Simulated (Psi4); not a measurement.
# UHF/cc-pwCVTZ (sweep point 5) run of NO2 (nitrogen dioxide)

Aim: the vertical electron affinity of NO2 (nitrogen dioxide) at UHF/cc-pwCVTZ (sweep point 5), from 2 runs. 

The calculation is run with Psi4 1.11.

**What is known from experiment.**

Nitrogen dioxide is a bent molecule. In the gas phase, a compiled structure gives an N–O bond length of 1.188 ± 0.005 Å and an O–N–O angle of 134.10 ± 0.25° [4].

Its compiled enthalpy of formation from the elements, for the ideal gas at 0 K, is 8.59 ± 0.2 kcal/mol [1]. At 298 K, reference works give 34.23 ± 0.5 kJ/mol [2] and 7.93 kcal/mol [3]. The second of these is about 33 kJ/mol, so the two differ by roughly 1 kJ/mol, more than the uncertainty attached to the first. The molar heat capacity of the gas at constant volume is listed as 6.9 cal/(mol K) at room temperature [8].

The first adiabatic ionisation energy is 9.586 ± 0.002 eV [6] and the electron affinity 2.273 eV [7], both compiled values. The gas-phase proton affinity is tabulated as 591.0 kJ/mol [5]. For the oxygen 1s level, a compilation of gas-phase photoelectron data gives a binding energy of 541.3 eV [11].

The permanent electric dipole moment is listed as 0.316 × 10⁻¹⁸ esu cm, and the mean polarisability volume as 30.2 × 10⁻²⁵ cm³ [9].

In the near infrared, the ν₁+3ν₃ combination band of the main isotopologue, ¹⁶O¹⁴N¹⁶O, is centred at 5984.7 cm⁻¹, a value quoted from earlier work [10]. The same band of ¹⁸O¹⁴N¹⁸O was first observed at 5854 cm⁻¹, with a Fourier-transform spectrometer coupled to an optical cavity that lengthens the absorption path [10]. That measurement was made at room temperature on a gas mixture at a total pressure of 8.2 mbar, prepared by oxygen exchange between NO₂ and H₂¹⁸O [10]. Replacing both oxygen atoms thus lowers the band centre by about 131 cm⁻¹. Because of anharmonicity, both centres lie below the corresponding sums of harmonic wavenumbers.

Sources

[1] a printed reference work, on enthalpies of formation of small gas molecules
[2] a printed reference work, on thermodynamic properties of minerals and nitrogen compounds
[3] a printed reference work, on thermochemical properties of nickel, niobium and nitrogen compounds
[4] a printed reference work, on bond lengths and angles of inorganic molecules
[5] a printed reference work, on gas-phase proton affinities and ionisation energies
[6] a printed reference work, on ionisation energies of gas-phase atoms and small molecules
[7] a printed reference work, on electron affinities and ionization of atoms and molecules
[8] a printed reference work, on kinetic theory and specific heats of gases
[9] a printed reference work, on physical properties of adsorbate gases and vapors
[10] "Experimental observation of the ν1+3ν3 combination bands of 16O14N18O and 18O14N18O in the near infrared spectral region" (2024, doi:10.1016/j.heliyon.2024.e24853)
[11] a printed reference work, on core-level binding energies from photoelectron spectroscopy

This is context; the session makes no direct comparison.

## 1. Starting point

NO2: 3 atoms, total charge 0, spin state doublet. As SMILES, `[O]N=O`. Geometry: relaxed at GFN2-xTB.

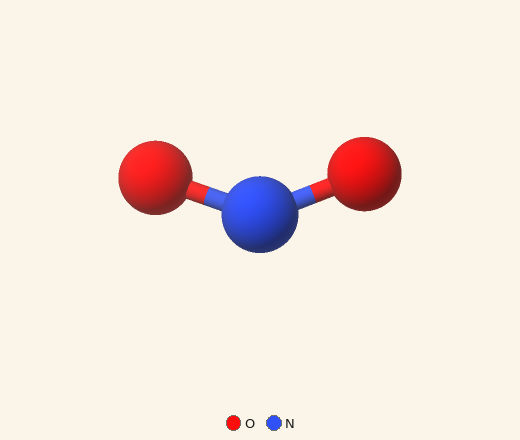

The structure, seen from a chosen angle (oxygen red, nitrogen blue).

## 2. A single-point energy at UHF/cc-pwCVTZ (sweep point 5)

File calc.dat:

```
memory 1600 mb

molecule geom {
  0 2
  O      0.201690    -1.092400    -0.004860
  N     -0.247880    -0.008390    -0.136210
  O      0.046180     1.100790     0.141070
  units angstrom
  symmetry c1
}

set globals {
  basis cc-pwCVTZ
  reference uhf
  puream true
  scf_type pk
  maxiter 150
}

E, wfn = energy("hf", return_wfn=True)
```

On the command line:

```sh
$ psi4 -i calc.dat -o calc.out -n 1
```

calc.out (excerpt; [...] marks lines left out):

```text
[...]
  Running in c1 symmetry.
[...]
  Nuclear repulsion =   65.567001235854448
[...]
  Multiplicity = 2
[...]
  Nalpha       = 12
  Nbeta        = 11
[...]
    Number of basis functions: 129
[...]
   @UHF iter   1:  -204.01375625428506   -4.55316e-01   4.07663e-03 DIIS/ADIIS
[...]
   @UHF iter  11:  -204.11378941825197   -9.64476e-08   4.64559e-07 DIIS
[...]
   @S^2 Observed:                7.684375172E-01
[...]
    Orbital Energies [Eh]
    ---------------------
    Alpha Occupied:
       1A    -20.682786     2A    -20.682637     3A    -15.873627
       4A     -1.686884     5A     -1.509852     6A     -0.965733
       7A     -0.841129     8A     -0.806672     9A     -0.771851
      10A     -0.600276    11A     -0.529806    12A     -0.488254
    Alpha Virtual:
      13A      0.087690    14A      0.367571    15A      0.429330
      16A      0.521319    17A      0.562020    18A      0.574269
      19A      0.670467    20A      0.696273    21A      0.773452
      22A      0.791286    23A      0.822438    24A      0.845131
      25A      0.849668    26A      1.083511    27A      1.109463
[...]
  @UHF Final Energy:  -204.11378941825197
   => Energetics <=
    Nuclear Repulsion Energy =             65.5670012358544483
    One-Electron Energy =                -409.4784700377863942
    Two-Electron Energy =                 139.7976793836799914
    Total Energy =                       -204.1137894182519688
  UHF NO Occupations:
  HONO-2 :   10  A 1.9970363
  HONO-1 :   11  A 1.9950274
[...]
 Multipole Moments:
 ------------------------------------------------------------------------------------
     Multipole            Electronic (a.u.)      Nuclear  (a.u.)        Total (a.u.)
 ------------------------------------------------------------------------------------
 L = 1.  Multiply by 2.5417464519 to convert [e a0] to [Debye]
 Dipole X            :         -0.2440860            0.0020984           -0.2419876
 Dipole Y            :         -0.0064097            0.0000625           -0.0063472
 Dipole Z            :         -0.0000000            0.0000000           -0.0000000
 Magnitude           :                                                    0.2420709
[...]
```

It took 11 s on 1 thread of Intel Xeon Platinum 8488C (Sapphire Rapids), shared host; peak memory 0.75 GiB.

## 3. The singlet anion, same level

File input.inp:

```
memory 1600 MB

molecule m {
  -1 1
  O      0.201690    -1.092400    -0.004860
  N     -0.247880    -0.008390    -0.136210
  O      0.046180     1.100790     0.141070
  symmetry c1
}

set basis cc-pwCVTZ
set puream true
set scf_type pk

result, w = energy('scf', return_wfn=True)
```

On the command line:

```sh
$ psi4 -n 1 input.inp input.out
```

input.out (excerpt; [...] marks lines left out):

```text
[...]
  Running in c1 symmetry.
[...]
  Nuclear repulsion =   65.567001235854448
[...]
  Multiplicity = 1
[...]
  Nalpha       = 12
  Nbeta        = 12
[...]
    Number of basis functions: 129
[...]
   @RHF iter   1:  -204.02664361130991   -4.68203e-01   3.81241e-03 ADIIS/DIIS
[...]
   @RHF iter   8:  -204.11159037010586   -1.07549e-07   6.21050e-07 DIIS
[...]
    Orbital Energies [Eh]
    ---------------------
    Doubly Occupied:
       1A    -20.294129     2A    -20.294044     3A    -15.434560
       4A     -1.299462     5A     -1.126891     6A     -0.574792
       7A     -0.440874     8A     -0.439350     9A     -0.403318
      10A     -0.227322    11A     -0.189991    12A     -0.056659
[...]
  @RHF Final Energy:  -204.11159037010586
   => Energetics <=
    Nuclear Repulsion Energy =             65.5670012358544483
    One-Electron Energy =                -417.7944420998628630
    Two-Electron Energy =                 148.1158504939025704
    Total Energy =                       -204.1115903701058585
[...]
 Multipole Moments:
 ------------------------------------------------------------------------------------
     Multipole            Electronic (a.u.)      Nuclear  (a.u.)        Total (a.u.)
 ------------------------------------------------------------------------------------
 L = 1.  Multiply by 2.5417464519 to convert [e a0] to [Debye]
 Dipole X            :          0.0339363            0.0020984            0.0360347
 Dipole Y            :          0.0021088            0.0000625            0.0021713
 Dipole Z            :         -0.0000000            0.0000000           -0.0000000
 Magnitude           :                                                    0.0361000
[...]
```

Run time: 8.4 s. Hardware: 1 thread of Intel Xeon Platinum 8488C (Sapphire Rapids), shared host; peak memory 0.75 GiB.

## 4. Results

Level: UHF/cc-pwCVTZ (sweep point 5).

| quantity | value |
| --- | --- |
| doublet NO2: total energy | -204.11379 Eh |
| doublet NO2: dipole moment | 0.62 D |
| doublet NO2: HOMO energy (highest over α and β) | -13.29 eV |
| doublet NO2: LUMO energy (lowest over α and β) | 1.54 eV |
| doublet NO2: ⟨S²⟩ | 0.768 |
| singlet anion: total energy | -204.11159 Eh |
| singlet anion: HOMO energy | -1.54 eV |
| singlet anion: LUMO energy | 12.41 eV |
| singlet anion: HOMO–LUMO gap (to an unbound level, set by the basis) | 13.95 eV |
| vertical electron affinity (to the singlet anion) | -0.060 eV |

What this shows: The anion lies 0.06 eV (5.8 kJ/mol) above the neutral: the electron isn't bound at this level, and such a value depends on the basis. Without diffuse functions anions come out too high. Hartree–Fock misses the correlation that binds many anions.
